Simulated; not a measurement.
# InP (F-43m): projected density of states

A script is to give a projected density of states; the system is InP (F-43m).

The COD entry's cell or inner coordinates are ideal or old and differ from later refinements, so a difference from it is no clean test against experiment.

Computed with the Python package of the program. Level of theory: DFT PBEsol, plane waves, PAW.

**The experiment to reproduce.**

A printed reference work, data compilation reports, for a bulk crystal of InP at 1.6 K: band gap 1.4236 eV (direct).

The results are compared with them further down.

### 1 The system

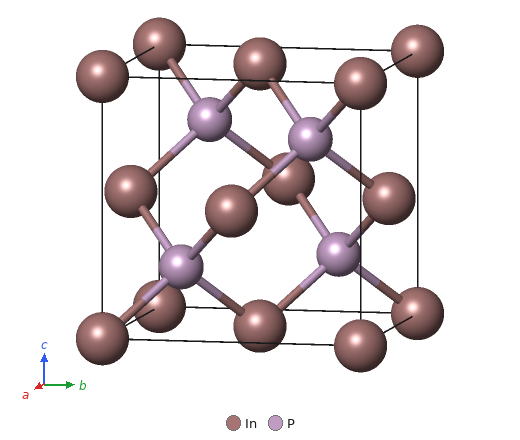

The starting structure, viewed slightly off an axis; indium brown, phosphorus pink. The cell is the conventional one. Atoms on cell faces are repeated.

No structure file is read: the coordinates are typed or built in the script.

### 2 The code

Contents of run_pdos.py:

```python
import warnings

import dft as az
import numpy as np

params = {
    "xc": "pbesol",
    "n_empty": 10,
}


def main() -> None:
    warnings.simplefilter("ignore", az.DeckWarning)

    structure = (
        az.Lattice.fcc(5.861)
        .space_group(216)
        .atom("In", (0.0, 0.0, 0.0))
        .atom("P", (0.25, 0.25, 0.75))
        .primitive()
    )

    job = (
        structure.calculation()
        .functional(params["xc"])
        .kpoints(6, center="gamma")
        .occupations(az.OccupationsMethod.FIXED)
        .scf(extra_bands=params["n_empty"])
        .density_of_states(projected=True, energy_step=0.05)
    )
    outcome = job.run(threads=1)
    summary = outcome.report

    dos = outcome.density_of_states()
    energy = np.asarray(dos.energies_ev) - dos.fermi_ev
    curves = {}
    for site in outcome.projected_density_of_states().sites:
        for shell in site.shells:
            weight = sum(np.sum(curve.g_bin_mean_per_ev, axis=0) for curve in shell.curves)
            name = f"{site.species} {shell.label}"
            curves[name] = curves.get(name, 0) + weight

    step = energy[1] - energy[0]
    windows = [(-8, -4), (-4, 0), (0, 4)]
    print("states by shell in windows of E - E_F (eV):", windows)
    for name, g in curves.items():
        print(f"{name:8s}", " ".join(f"{step * g[(energy >= a) & (energy < b)].sum():8.3f}" for a, b in windows))
    filled = (energy < 0) & (energy > -8)
    for name, g in curves.items():
        if g[filled].sum() * step > 0.5:
            print(f"centre of {name}: {np.average(energy[filled], weights=g[filled]):.2f} eV")


if __name__ == "__main__":
    main()
```

### 3 What the engine is handed

The package turns the script's settings into the engine's input:

```yaml
crystal:
  lattice:
    bravais: fcc
    a: 5.861
  space_group: 216
  atoms:
    - { symbol: In, position: [0.0, 0.0, 0.0] }
    - { symbol: P, position: [0.25, 0.25, 0.75] }
  reduce_to_primitive: true
kpoints:
  mp_grid:
    grid: [6, 6, 6]
    shift: [0.0, 0.0, 0.0]
hamiltonian:
  xc: pbesol
scf:
  n_extra_bands: 10
  occupations:
    method: fixed
output:
  dos:
    de: 0.05
    projected: true
```

### 4 The run

On the command line:

```
$ python run_pdos.py
```

Log:

```text
states by shell in windows of E - E_F (eV): [(-8, -4), (-4, 0), (0, 4)]
In 5S       0.627    0.145    0.642
In 5P       0.140    1.081    0.896
In 4D       0.012    0.045    0.008
P 3S        0.112    0.081    0.353
P 3P        0.791    2.934    0.730
centre of In 5S: -4.76 eV
centre of In 5P: -2.43 eV
centre of P 3P: -2.58 eV
```

Wall time 2.2 s (1 thread of Arm Neoverse V1, shared host); peak memory 0.35 GiB.

Lines on the test bed's own set-up are left out of the output.

### 5 The run's own record

From the engine's report, whether the script printed it or not:

```
                                                                  item        value
                                                     SCF cycles in all            6
                                                       k-points solved           16
                                                           plane waves          941
                                                                 bands           19
                                                     valence electrons           18
                                                      free energy (eV)  -6265.85251
                                                      Fermi level (eV)        6.901
lowest empty less highest filled level on the mesh, by band count (eV)        0.614
```

### 6 The density of states that the run wrote

From dos.tsv among the run's results, states per cell in windows of 2 eV from the Fermi level (on a coarse mesh the curve is spiky, and it ends where the bands solved end):

```
from  to  states
 -10  -8    1.32
  -8  -6    0.00
  -6  -4    1.69
  -4  -2    2.12
  -2   0    2.19
   0   2    0.17
   2   4    2.78
   4   6    2.86
   6   8    2.43
```

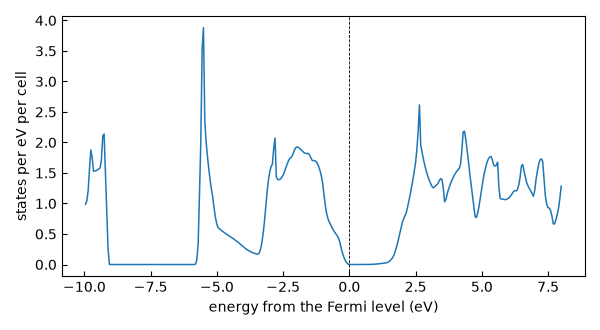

Density of states.

### 7 Results

```
       quantity                               value
    free energy  -6265.8525 eV (-3132.9263 eV/atom)
gap on the mesh                             0.61 eV
```

In words: On the mesh the gap is 0.61 eV; the true edges may lie between its points. Measured gap of InP: 1.4236 eV (direct; 1.6 K; a printed reference work, data compilation). This calculation gives 0.61 eV (-56.9 %). Semilocal functionals underestimate gaps, which is the main cause of such a shortfall; excitons and temperature, left out, lower measured gaps and so can't explain it. Notes:
- Of the deposited cell: the entry's cell lengths or inner coordinates differ somewhat from later room-temperature determinations.
- The crystal has a gap of about 0.61 eV on the mesh; bins of finite width blur the band edges.
- Curves are summed over the cell's atoms. Only shells that the potentials hold have channels, so projections don't add up to the total, least of all where a shell is missing (p of most metals); heights and places of peaks move with the mesh.
- The density of states is complete only as far up as bands were computed.
- A band centre counts only the states inside the window taken.
